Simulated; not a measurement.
# GaN: the cost of one run

Computed with an electronic-structure code (DFT PBE, scalar-relativistic, plane waves, PAW, unless a step's input says otherwise).

The COD entry's cell or inner coordinates are ideal or old and differ from later refinements, so a difference from it is no clean test against experiment.

**1. The structure to begin with**

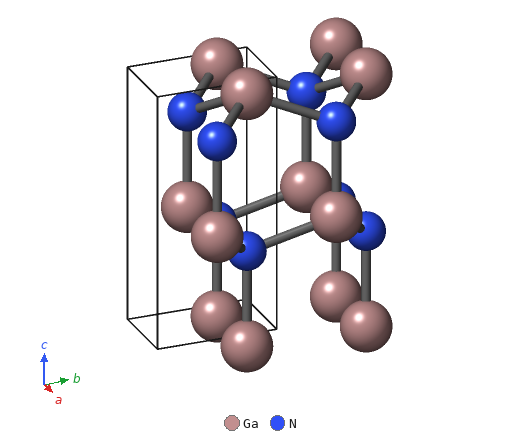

Start, viewed slightly off an axis; gallium pink, nitrogen blue. 2×2×1 cells are drawn. Atoms on the faces are drawn again on the opposite ones.

As a file:

```
CELL_PARAMETERS angstrom
3.21843 0.00000 0.00000
-1.60921 2.78724 0.00000
0.00000 0.00000 5.24303
ATOMIC_POSITIONS crystal
Ga 0.33333 0.66667 0.99913
Ga 0.66667 0.33333 0.49913
N 0.33333 0.66667 0.37587
N 0.66667 0.33333 0.87587
```

This cell was relaxed beforehand with the same method: volume 11.76 Å³/atom, gap on the mesh 1.71 eV.

**2. Tight relaxation for the response runs**

Response runs need a geometry at rest under their own mesh and occupations; hence this stricter relaxation.

Input file input.yaml:

```yaml
crystal:
  lattice:
    - [3.218428916, 0.0, 0.0]
    - [-1.609214458, 2.7872412015, 0.0]
    - [0.0, 0.0, 5.2430304729]
  atoms:
    - { symbol: Ga, position: [0.3333333333, 0.6666666667, -0.0008683125] }
    - { symbol: Ga, position: [0.6666666667, 0.3333333333, 0.4991316875] }
    - { symbol: "N", position: [0.3333333333, 0.6666666667, 0.3758683125] }
    - { symbol: "N", position: [0.6666666667, 0.3333333333, 0.8758683125] }
basis:
  ecutwfc: 420
kpoints:
  mp_grid: { grid: [12, 12, 6] }
hamiltonian:
  xc: pbe
scf:
  occupations: { method: fixed }
output:
  forces: true
  stress: true
  eigenvalues: true
relax:
  adjacent_minimum: "off"
  f_tol: 0.001
  max_steps: 60
  cell: { stress_tol: 0.01 }
```

Launch:

```
> dft run input.yaml --threads 1 --pin off --max-ram 3072MiB --backend cpu --events-out ev --progress --plain --runs-dir out
```

Q: Estimate wall time and peak memory on 1 thread of AMD EPYC 9R45 (Zen 5), shared host.

About 6.1 s, with a peak of 0.45 GiB.
